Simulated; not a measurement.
# One shape, several levels: BH (SMILES [BH])

We compute a comparison of 6 runs (PBE0/3-21G, wB97M-V/3-21G, B2PLYP/def2-TZVP, BLYP/def2-TZVP, RPA@PBE/3-21G, MP2/def2-TZVP) of BH. 

Program for the calculation: unnamed code.

60 further runs of the same task are left out: 60 set aside as unsound or not needed.

**What is known from experiment.**

The sharpest test is rotational. For ¹¹BH in its ground state, X¹Σ⁺ (v=0), the J=1–0 transition lies at 708309.211 MHz with hyperfine structure removed, uncertain by 9 kHz [5]. It was measured by millimetre-wave spectroscopy with fluorescence detection, in a supersonic beam made by photodissociating diborane in argon [5]. The frequency is close to 2B₀, not B₀ itself.

The same work gives ground-state ¹¹B constants: a quadrupole coupling eq₀Q of −6.43 ± 0.05 MHz and a nuclear spin-rotation constant of 0.410 ± 0.005 MHz [5]. Both test a calculation to about 1%.

Constants for the excited A¹Π (v=0) state come from fitting six components to the optical R(0) line [5] and are much coarser. The ¹¹B quadrupole couplings are eq₀Q = 30 ± 6 MHz and eq₂Q = −27 ± 6 MHz [5], good only for a rough comparison, and the sign and size of eq₂Q depend on the convention used to define it. The nuclear spin–electron orbital constants are 108 ± 11 MHz for ¹¹B and 36 ± 5 MHz for ¹H [5].

Reference works give a bond length of 1.232 Å [4] or 1.233 Å [6], and a harmonic frequency ωₑ of 2366.9 cm⁻¹ [4]. The latter compares directly with a computed harmonic frequency, not with an observed fundamental.

The compiled thermochemistry is looser. The standard enthalpy of formation of the gas is given as 443 ± 8 kJ/mol [1]; an older figure is 449.61 kJ/mol at 298 K [2, 3], with 446.4 kJ/mol at 0 K [3]. The older 298 K figure falls within the uncertainty of the first, so these values cannot separate methods that differ by a few kJ/mol.

The compiled bond enthalpy at 298 K is 79 ± 1 kcal/mol [7], and the atomization energy is 79.1 kcal/mol [8]. Both are old and appear low, since later work gives about 82 kcal/mol.

Zero-point motion, absent from a static calculation, lowers the dissociation energy by roughly 3 kcal/mol and the rotational frequency by roughly 2%.

Sources

[1] a printed reference work, on thermochemical and electrochemical data tables
[2] a printed reference work, on thermochemical data of aluminium and boron compounds
[3] a printed reference work, on gas-phase heats of formation of small molecules
[4] a printed reference work, on ab initio calculations of small molecule properties
[5] "Vibrational branching ratios and hyperfine structure of $^{11}$BH and its suitability for laser cooling" (2014, arXiv:1404.6174)
[6] a printed reference work, on bond force constants and lengths of diatomic molecules
[7] a printed reference work, on ionic radii and diatomic bond strengths tables
[8] a printed reference work, on bond energies and atomization of binary compounds

The runs below aren't set against these values.

### 1 Starting point

The species is BH (2 atoms), meant as a singlet with charge 0. SMILES: `[BH]`. The H2–B1 distance was set to 1.540 Å, away from the relaxed value.

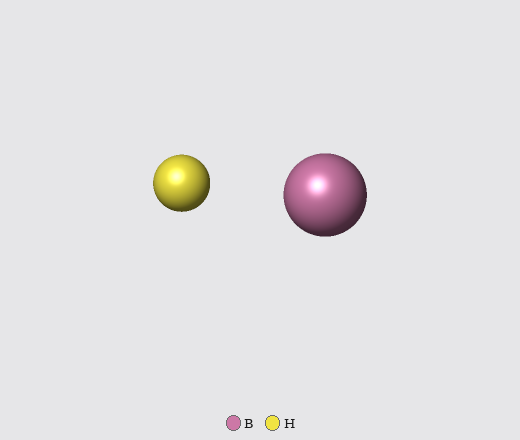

Viewed from a chosen angle; boron pink, hydrogen yellow.

### 2 The energy at PBE0/3-21G (run 1)

Contents of molecule.yaml:

```yaml
crystal:
  periodic: [false, false, false]
  atoms:
    - {symbol: B, position_ang: [0.000000, 0.000000, -0.308100]}
    - {symbol: H, position_ang: [0.000000, 0.000000, 1.232400]}
basis:
  gaussian:
    orbitals: 3-21G.json
hamiltonian:
  xc: {name: PBE0}
accuracy: high
```

The basis set 3-21G is read from a file made from the Basis Set Exchange's data (not shown).

Launch:

```
dft run molecule.yaml --threads 1 --pin off --max-ram 2610MiB --events-out events.jsonl --progress --plain --runs-dir runs
```

Standard output:

```text
Warning: RAYON_NUM_THREADS=1 ignored (pool sized by the plan → 1); use --threads N
Functional definition: PBE0
  name "PBE0"
  parameter a = 0.25
  parameter kappa = 0.804
  parameter beta = 0.06672455060314922
  exchange = (1 - a)*pbe_x(kappa = kappa, mu = beta*pi^2/3) + a*exact_x
  correlation = pbe_c(beta = beta)
210 factors; integrals over basis functions are off by at most 3.1e-9 eV
mean field evaluation 1: about -682.3070 eV, gradient 4.7e0 eV
mean field evaluation 2: about -682.3679 eV, gradient 3.1e0 eV
mean field evaluation 4: about -682.4137 eV, gradient 2.6e-1 eV
mean field evaluation 8: about -682.4091 eV, gradient 1.0e-3 eV
mean field evaluation 16: about -682.4091 eV, gradient 4.8e-9 eV
mean field -682.40907392 eV, -25.0780709132 hartree, gradient 4.0e-9 eV, S^2 0.000000; 0 other end points of the search recorded, 0 dependent functions left out
reference -682.40907520 eV, -25.0780709601 hartree; 3, 3 occupied and 8, 8 virtual orbitals, 210 factors
Total energy: -682.40907520 eV, -25.0780709601 hartree
```

Wall time 0.26 s (1 thread of Arm Neoverse V1, shared host).

### 3 The energy at wB97M-V/3-21G (run 2)

Contents of input.yaml:

```yaml
crystal:
  periodic: [false, false, false]
  atoms:
    - {symbol: B, position_ang: [0.000000, 0.000000, -0.308100]}
    - {symbol: H, position_ang: [0.000000, 0.000000, 1.232400]}
basis:
  gaussian:
    orbitals: 3-21G.json
hamiltonian:
  xc: {name: wB97M-V}
accuracy: high
```

The basis set 3-21G is read from a file made from the Basis Set Exchange's data (not shown).

Launch:

```
dft run input.yaml --threads 1 --pin off --max-ram 2610MiB --events-out events.jsonl --progress --plain --runs-dir runs
```

Standard output, cut to the lines that bear on the results:

```text
Warning: RAYON_NUM_THREADS=1 ignored (pool sized by the plan → 1); use --threads N
Functional definition: wB97M-V
  name "wB97M-V"
[...]
  gx(w, u) = 1 - cx + cx01*u + cx10*w
  gss(w, u) = css00 + css04*u^4 + css10*w + css20*w^2 + css43*w^4*u^3
  gos(w, u) = cos00 + cos10*w + (cos20 + cos21*u)*w^2 + (cos60 + cos61*u)*w^6
[...]
      + integral(e_c_pw_mod_opposite_spin*gos(b97_w_opposite, b97_u_opposite)) + vv10(b, c)
210 factors; integrals over basis functions are off by at most 3.1e-9 eV
108 factors; integrals over basis functions are off by at most 2.6e-9 eV
[...]
mean field -683.23293123 eV, -25.1083471109 hartree, gradient 6.6e-9 eV, S^2 0.000000; 0 other end points of the search recorded, 0 dependent functions left out
reference -683.23293343 eV, -25.1083471916 hartree; 3, 3 occupied and 8, 8 virtual orbitals, 210 factors
Total energy: -683.23293343 eV, -25.1083471916 hartree
```

It took 2.5 s on 1 thread of Arm Neoverse V1, shared host; peak memory 0.13 GiB.

Runs 3 to 4 aren't shown in full; the table further down has their settings and results.

### 4 A single-point energy at RPA@PBE/3-21G (run 5)

Contents of in.yaml:

```yaml
crystal:
  periodic: [false, false, false]
  atoms:
    - symbol: B
      position_ang: [0.000000, 0.000000, -0.308100]
    - symbol: H
      position_ang: [0.000000, 0.000000, 1.232400]
basis:
  gaussian:
    orbitals: 3-21G.json
hamiltonian:
  xc: {name: PBE}
correlation:
  method: rpa
  frozen_orbitals: {B: 1, H: 0}
accuracy: high
```

The basis set 3-21G is read from a file made from the Basis Set Exchange's data (not shown).

Launch:

```
dft run in.yaml --threads 1 --pin off --max-ram 2610MiB --events-out events.jsonl --progress --plain --runs-dir runs
```

Standard output:

```text
Warning: RAYON_NUM_THREADS=1 ignored (pool sized by the plan → 1); use --threads N
Functional definition: PBE
  name "PBE"
[... 2 set-up lines as earlier in the session ...]
  exchange = pbe_x(kappa = kappa, mu = beta*pi^2/3)
[... 1 set-up line as earlier in the session ...]
210 factors; integrals over basis functions are off by at most 3.1e-9 eV
mean field evaluation 1: about -682.1423 eV, gradient 4.8e0 eV
mean field evaluation 2: about -682.1353 eV, gradient 4.8e0 eV
mean field evaluation 4: about -682.2240 eV, gradient 1.4e0 eV
mean field evaluation 8: about -682.2338 eV, gradient 8.8e-4 eV
mean field evaluation 16: about -682.2338 eV, gradient 5.1e-8 eV
mean field -682.23382996 eV, -25.0716308163 hartree, gradient 5.0e-8 eV, S^2 0.000000; 0 other end points of the search recorded, 0 dependent functions left out
1 core orbitals not correlated: weight in the atoms' cores, before any rotation towards them, 1.000 or more for the frozen orbitals, at most 0.000 for the correlated occupied ones
reference -678.92542934 eV, -24.9500493360 hartree; 2, 2 occupied and 8, 8 virtual orbitals, 210 factors
Total energy: -682.09728761 eV, -25.0666129776 hartree
```

Wall time 0.38 s (1 thread of Arm Neoverse V1, shared host).

### 5 The energy at MP2/def2-TZVP (run 6)

Contents of in.yaml:

```yaml
crystal:
  periodic: [false, false, false]
  atoms:
    - {symbol: B, position_ang: [0.000000, 0.000000, -0.308100]}
    - {symbol: H, position_ang: [0.000000, 0.000000, 1.232400]}
basis:
  gaussian: {orbitals: def2-TZVP}
accuracy: high
correlation: {method: mp2, frozen_orbitals: {B: 1, H: 0}}
```

Launch:

```
dft run in.yaml --threads 1 --pin off --max-ram 2610MiB --events-out events.jsonl --progress --plain --runs-dir runs
```

Standard output:

```text
Warning: RAYON_NUM_THREADS=1 ignored (pool sized by the plan → 1); use --threads N
Functional definition: HF
  name "HF"
  exchange = exact_x
  correlation = 0
488 factors; integrals over basis functions are off by at most 3.6e-9 eV
mean field evaluation 1: about -682.6308 eV, gradient 8.0e0 eV
mean field evaluation 2: about -682.6306 eV, gradient 8.0e0 eV
mean field evaluation 4: about -683.1622 eV, gradient 9.3e-1 eV
mean field evaluation 8: about -683.1713 eV, gradient 4.8e-4 eV
mean field -683.17134567 eV, -25.1060838831 hartree, gradient 1.9e-8 eV, S^2 0.000000; 0 other end points of the search recorded, 0 dependent functions left out; unrestricted orbitals would lower it
mean field evaluation 16: about -683.2855 eV, gradient 9.5e-2 eV
1 core orbitals not correlated: weight in the atoms' cores, before any rotation towards them, 1.000 or more for the frozen orbitals, at most 0.000 for the correlated occupied ones
reference -683.17134567 eV, -25.1060838831 hartree; 2, 2 occupied and 34, 34 virtual orbitals, 488 factors
second order -1.96357973 eV of doubles, -0.00000000 eV of singles
Total energy: -685.13492540 eV, -25.1782441072 hartree
```

Wall time 0.14 s (1 thread of Arm Neoverse V1, shared host).

### 6 Overview of the runs

```csv
run,level,frozen core orbitals,energy (Eh),wall time
1,PBE0/3-21G,–,-25.078071,0.26 s
2,wB97M-V/3-21G,–,-25.108347,2.5 s
3,B2PLYP/def2-TZVP,1,-25.243831,0.66 s
4,BLYP/def2-TZVP,–,-25.263314,0.46 s
5,RPA@PBE/3-21G,1,-25.066613,0.38 s
6,MP2/def2-TZVP,1,-25.178244,0.14 s
```

### 7 Outcome

```
                                         quantity         value
                              run 6: total energy  -25.17824 Eh
run 6: correlation energy (1 core orbital frozen)     -72.2 mEh
```

Totals of different functionals can't be ranked against each other. In runs 3, 6 the log says that unrestricted orbitals would lower the reference, so the values rest on an unstable closed-shell determinant (other closed-shell runs at this shape may share the fault). All runs together took 4.4 s, the longest 2.5 s.
